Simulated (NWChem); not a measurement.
# C4H8 (isobutene): levels of theory compared

We compute a comparison of 6 runs (HF/STO-3G, HF/3-21G, B2PLYP/6-31G*, B3LYP/6-31G*, MP3/6-31G*) of C4H8 (isobutene). 

The calculation is run with NWChem 7.3.0.

**Experimental background.**

Isobutene, C₄H₈: measured properties of the free molecule

Millimetre and submillimetre absorption spectroscopy of low-pressure gas at room temperature gives the rotational constants of the main isotopologue in its ground vibrational state: A = 9133.36452 ± 0.00012 MHz, B = 8381.87456 ± 0.00012 MHz and C = 4615.97690 ± 0.00011 MHz [1]. These constants include zero-point vibrational averaging, whose effect far exceeds the quoted uncertainties; constants computed from an equilibrium geometry would normally be slightly larger.

Gas-phase infrared spectroscopy, quoted from earlier work, places the A₁ fundamental ν₄ at 1661.1 cm⁻¹ [1]. For ν₁₉ (B₁) and ν₂₂ (B₂), the middle of three band features lies at 889.7 and 3086.0 cm⁻¹ respectively [1]. The B₁ and B₂ labels exchange if the molecular axes are chosen differently. All three are anharmonic fundamentals; for the C–H stretch ν₂₂, the harmonic frequency is higher by roughly 100 cm⁻¹ or more.

Two kinds of spectroscopy give the barrier to methyl internal rotation, both quoted from earlier work. Torsional vibrations in the gas phase lead to an effective barrier of 728 ± 3 cm⁻¹, or about 2.1 kcal/mol, while a microwave study gives 2.21 kcal/mol; the source regards the two as similar, and reports a higher barrier from the solid [1]. The gas-phase difference may come from the models used to extract the barrier. An old compiled value is 9.2 kJ/mol [7], close to the microwave result.

Compiled thermochemical data give an ideal-gas formation enthalpy of −17.9 kJ/mol at 298 K [2]. An older compilation has −3.343 kcal/mol [3], less negative than the modern value of about −4.0 kcal/mol. The compiled enthalpy of combustion to liquid water, −647.2 kcal/mol [8], is also old, and about 2 kcal/mol too large in magnitude.

Other compiled values are a first ionisation energy of 9.23 eV [4], a dipole moment of 0.5 debye [5] and, from proton NMR, a shift of 4.6 ppm for the olefinic =CH₂ protons [6]. They serve as general checks rather than fine tests.

Sources

[1] "Millimetre and submillimetre spectroscopy of isobutene and its detection in the molecular cloud G+0.693" (2023, arXiv:2309.17236)
[2] a printed reference work, on hydrocarbon photochemistry in outer planet atmospheres
[3] a printed reference work, on heats and free energies of formation of compounds
[4] a printed reference work, on ionisation energies of atoms and small molecules
[5] a printed reference work, on calculated versus experimental dipole moments of hydrocarbons
[6] a printed reference work, on proton NMR chemical shifts of organic compounds
[7] a printed reference work, on rotational constants, vibrational frequencies and rotation barriers of molecules
[8] a printed reference work, on heats of combustion of organic compounds

The runs below aren't set against these values.

**1. The molecule**

C4H8: 12 atoms, total charge 0, spin state singlet. As SMILES, `C=C(C)C`. The shape is that of a PBE0-D4/def2-TZVP optimisation.

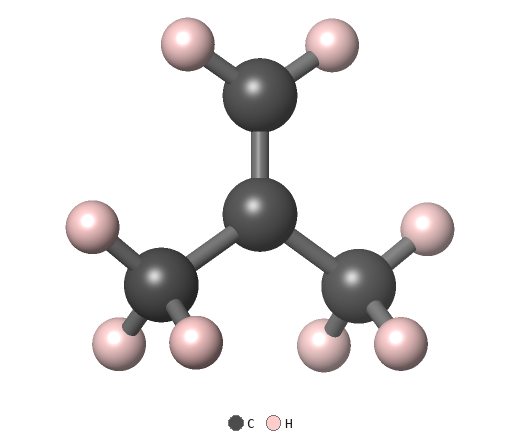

The structure, seen from a chosen angle (carbon dark grey, hydrogen pink).

**2. Energy and gradient at HF/STO-3G (run 1)**

c4h8.nw reads:

```
start c4h8
memory total 2200 mb

geometry units angstrom noautosym nocenter noautoz
  C    -0.574120    1.411480   -0.250890
  C    -0.080110    0.196690   -0.034980
  C     0.052960   -0.375770    1.340390
  C     0.379100   -0.686080   -1.151630
  H    -0.665480    1.815140   -1.253360
  H    -0.904100    2.041770    0.567700
  H    -0.516670   -1.306910    1.430310
  H    -0.299190    0.318290    2.104310
  H     1.096630   -0.627710    1.556930
  H    -0.178340   -1.628870   -1.155760
  H     0.254300   -0.208180   -2.123920
  H     1.435040   -0.949860   -1.029100
end

basis spherical bse
  C library STO-3G
  H library STO-3G
end

scf
  singlet
  rhf
  thresh 1e-08
  maxiter 80
  print low
end

task scf gradient
```

Command:

```bash
$ nwchem c4h8.nw > c4h8.out
```

The program printed:

```text
[...]
  functions       =    28
[...]
  wavefunction    = RHF
[...]
         Total SCF energy =   -154.243721534162
      One-electron energy =   -445.834891271460
      Two-electron energy =    171.415126520087
 Nuclear repulsion energy =    120.176043217211
        Time for solution =      1.4s
[...]
                         RHF ENERGY GRADIENTS
    atom               coordinates                        gradient
                 x          y          z           x          y          z
   1 C      -1.084929   2.667310  -0.474113   -0.009127   0.022662  -0.004017
   2 C      -0.151386   0.371690  -0.066103    0.019515  -0.048101   0.008544
   3 C       0.100080  -0.710102   2.532970   -0.004160   0.014973  -0.027166
   4 C       0.716395  -1.296503  -2.176265   -0.010442   0.020944   0.020785
   5 H      -1.257575   3.430117  -2.368507    0.000333  -0.000024  -0.004335
   6 H      -1.708501   3.858386   1.072797   -0.000796   0.001027   0.004152
   7 H      -0.976365  -2.469702   2.702894   -0.002039  -0.005773   0.000346
   8 H      -0.565387   0.601481   3.976569   -0.001629   0.003160   0.003806
   9 H       2.072330  -1.186200   2.942171    0.005477  -0.002616   0.000942
  10 H      -0.337014  -3.078118  -2.184070   -0.002070  -0.005756   0.000550
  11 H       0.480557  -0.393403  -4.013627   -0.000510   0.002096  -0.004744
[...]
```

It took 2.3 s on 1 thread of Intel Xeon Platinum 8488C (Sapphire Rapids), shared host; peak memory 0.096 GiB.

**3. Energy and forces at HF/3-21G (run 2)**

geom.nw reads:

```
start geom
title "C4H8"
memory stack 880 mb heap 220 mb global 1100 mb

geometry noautosym nocenter noautoz
  C       -0.574120       1.411480      -0.250890
  C       -0.080110       0.196690      -0.034980
  C        0.052960      -0.375770       1.340390
  C        0.379100      -0.686080      -1.151630
  H       -0.665480       1.815140      -1.253360
  H       -0.904100       2.041770       0.567700
  H       -0.516670      -1.306910       1.430310
  H       -0.299190       0.318290       2.104310
  H        1.096630      -0.627710       1.556930
  H       -0.178340      -1.628870      -1.155760
  H        0.254300      -0.208180      -2.123920
  H        1.435040      -0.949860      -1.029100
end

basis spherical bse
  * library 3-21G
end

scf
  thresh 1e-08
  maxiter 80
end

task scf gradient
```

Command:

```bash
$ nwchem geom.nw > geom.out
```

The program printed:

```text
[...]
  functions       =    52
[...]
  wavefunction    = RHF
[...]
         Total SCF energy =   -155.246149569146
      One-electron energy =   -445.757637093498
      Two-electron energy =    170.335444307141
 Nuclear repulsion energy =    120.176043217211
        Time for solution =      1.9s
[...]
                         RHF ENERGY GRADIENTS
    atom               coordinates                        gradient
                 x          y          z           x          y          z
   1 C      -1.084929   2.667310  -0.474113   -0.002187   0.005596  -0.000983
   2 C      -0.151386   0.371690  -0.066103    0.009083  -0.022461   0.003986
   3 C       0.100080  -0.710102   2.532970   -0.002275   0.008125  -0.014426
   4 C       0.716395  -1.296503  -2.176265   -0.005607   0.011288   0.010978
   5 H      -1.257575   3.430117  -2.368507   -0.000282   0.002103  -0.007923
   6 H      -1.708501   3.858386   1.072797   -0.002231   0.003937   0.006844
   7 H      -0.976365  -2.469702   2.702894   -0.001939  -0.005199   0.000692
   8 H      -0.565387   0.601481   3.976569   -0.001915   0.003834   0.003832
   9 H       2.072330  -1.186200   2.942171    0.004952  -0.002304   0.001240
  10 H      -0.337014  -3.078118  -2.184070   -0.001867  -0.005278   0.000112
  11 H       0.480557  -0.393403  -4.013627   -0.000758   0.002734  -0.005003
[...]
```

Run time: 2.9 s. Hardware: 1 thread of Intel Xeon Platinum 8488C (Sapphire Rapids), shared host; peak memory 0.096 GiB.

Run 3 isn't shown in full; the table further down has it.

**4. Energy and forces at B3LYP/6-31G(d) (spherical functions) (run 4)**

a.xyz reads:

```xyz
12
C4H8 gradient
C     -0.574120     1.411480    -0.250890
C     -0.080110     0.196690    -0.034980
C      0.052960    -0.375770     1.340390
C      0.379100    -0.686080    -1.151630
H     -0.665480     1.815140    -1.253360
H     -0.904100     2.041770     0.567700
H     -0.516670    -1.306910     1.430310
H     -0.299190     0.318290     2.104310
H      1.096630    -0.627710     1.556930
H     -0.178340    -1.628870    -1.155760
H      0.254300    -0.208180    -2.123920
H      1.435040    -0.949860    -1.029100
```

a.nw reads:

```
start a
title "C4H8 gradient"
memory 2200 mb
geometry units angstroms noautosym nocenter noautoz
   load format xyz a.xyz
end
basis spherical bse
   * library 6-31G*
end
dft
   xc b3lyp
   grid xfine
   convergence energy 1e-08
   iterations 100
   mulliken
   print medium
end
task dft gradient
```

Command:

```bash
$ nwchem a.nw > a.out
```

The program printed:

```text
[...]
          Wavefunction type:  closed shell.
          No. of atoms     :    12
          No. of electrons :    32
[...]
          Charge           :     0
          Spin multiplicity:     1
[...]
          AO basis - number of functions:    72
[...]
              XC Information
              --------------
                         B3LYP Method XC Potential
                     Hartree-Fock (Exact) Exchange  0.200
                        Slater Exchange Functional  0.800 local
                    Becke 1988 Exchange Functional  0.720 non-local
              Lee-Yang-Parr Correlation Functional  0.810
                  VWN I RPA Correlation Functional  0.190 local
[...]
 d= 0,ls=0.0,diis     1   -157.1828013088 -2.77D+02  9.05D-03  3.22D-01     5.1
[...]
 d= 0,ls=0.0,diis     8   -157.2238207642 -1.47D-09  1.37D-06  1.52D-08    34.7
         Total DFT energy =     -157.223820764237
      One electron energy =     -447.661491168475
           Coulomb energy =      194.985231908875
    Exchange-Corr. energy =      -24.723604721848
 Nuclear repulsion energy =      120.176043217211
[...]
  wavefunction    = closed shell
                         DFT ENERGY GRADIENTS
    atom               coordinates                        gradient
                 x          y          z           x          y          z
   1 C      -1.084929   2.667310  -0.474113    0.002654  -0.006375   0.001140
   2 C      -0.151386   0.371690  -0.066103   -0.000544   0.001240  -0.000225
   3 C       0.100080  -0.710102   2.532970   -0.000349   0.001497  -0.003465
   4 C       0.716395  -1.296503  -2.176265   -0.001174   0.002277   0.002797
   5 H      -1.257575   3.430117  -2.368507    0.000567  -0.001637   0.001405
   6 H      -1.708501   3.858386   1.072797    0.000841  -0.001912  -0.000777
   7 H      -0.976365  -2.469702   2.702894    0.001204   0.002230  -0.001082
   8 H      -0.565387   0.601481   3.976569    0.000634  -0.001072  -0.002326
   9 H       2.072330  -1.186200   2.942171   -0.002267   0.000762  -0.001350
  10 H      -0.337014  -3.078118  -2.184070    0.000958   0.002455   0.000780
  11 H       0.480557  -0.393403  -4.013627   -0.000011  -0.000459   0.002595
[...]
```

Wall time 43 s (1 thread of Intel Xeon Platinum 8488C (Sapphire Rapids), shared host); peak memory 0.15 GiB.

Run 5 isn't shown in full; the table further down has it.

**5. The energy at MP3/6-31G(d) (spherical functions) (run 6)**

c4h8.nw reads:

```
start c4h8
title "C4H8"
memory total 2200 mb

geometry units angstroms noautosym nocenter noautoz
   C    -0.574120    1.411480   -0.250890
   C    -0.080110    0.196690   -0.034980
   C     0.052960   -0.375770    1.340390
   C     0.379100   -0.686080   -1.151630
   H    -0.665480    1.815140   -1.253360
   H    -0.904100    2.041770    0.567700
   H    -0.516670   -1.306910    1.430310
   H    -0.299190    0.318290    2.104310
   H     1.096630   -0.627710    1.556930
   H    -0.178340   -1.628870   -1.155760
   H     0.254300   -0.208180   -2.123920
   H     1.435040   -0.949860   -1.029100
end

basis spherical bse
   C library 6-31G*
   H library 6-31G*
end

scf
   thresh 1e-08
   maxiter 80
end

tce
   scf
   mbpt3
   freeze core 4
   maxiter 60
end

task tce
```

Command:

```bash
$ nwchem c4h8.nw > c4h8.out
```

The program printed:

```text
[...]
  functions       =    72
[...]
  wavefunction    = RHF
[...]
         Total SCF energy =   -156.109309264674
      One-electron energy =   -447.089156829704
      Two-electron energy =    170.803804347820
 Nuclear repulsion energy =    120.176043217211
        Time for solution =      6.7s
[...]
         Wavefunction type : Restricted Hartree-Fock
          No. of electrons :    32
[...]
         Spin multiplicity : singlet
[...]
```

It took 21 s on 1 thread of Intel Xeon Platinum 8488C (Sapphire Rapids), shared host; peak memory 0.77 GiB.

**6. Overview of the runs**

```
run                                level      task  iteration cap  energy (Eh)  largest force (eV/Å)  wall time
  1                            HF/STO-3G  gradient             80  -154.243722                 2.705      2.3 s
  2                             HF/3-21G  gradient             80  -155.246150                 1.263      2.9 s
  3  B2PLYP/6-31G* (spherical functions)    energy            100  -157.009894                     –       38 s
  4   B3LYP/6-31G* (spherical functions)  gradient            100  -157.223821                 0.360       43 s
  5   B3LYP/6-31G* (Cartesian functions)  gradient            100  -157.226908                 0.339       44 s
  6     MP3/6-31G* (spherical functions)    energy             80  -156.661414                     –       21 s
```

**7. Summary of results**

| quantity | value |
| --- | --- |
| run 6: total energy | -156.66141 Eh |
| run 6: HOMO energy (Hartree–Fock orbitals) | -9.32 eV |
| run 6: LUMO energy (Hartree–Fock orbitals) | 5.19 eV |
| run 6: HOMO–LUMO gap (Hartree–Fock orbitals) | 14.51 eV |
| run 6: correlation energy (4 core orbitals frozen) | -552.1 mEh |

**Reading.** Over runs 2, 3, 4, 5 the dipole moment (its size) runs from 0.49 D (B2PLYP/6-31G*) to 0.52 D (B3LYP/6-31G*). A double hybrid's value is that of its SCF part. Over runs 2, 3, 4, 5 the HOMO–LUMO gap runs from 7.43 eV (B3LYP/6-31G*) to 14.60 eV (HF/3-21G). The two ends differ in method and basis. Totals of different functionals can't be ranked against each other. In run 1 the basis is minimal, so the values are rough. All runs together took 2.5 min, the longest 44 s.
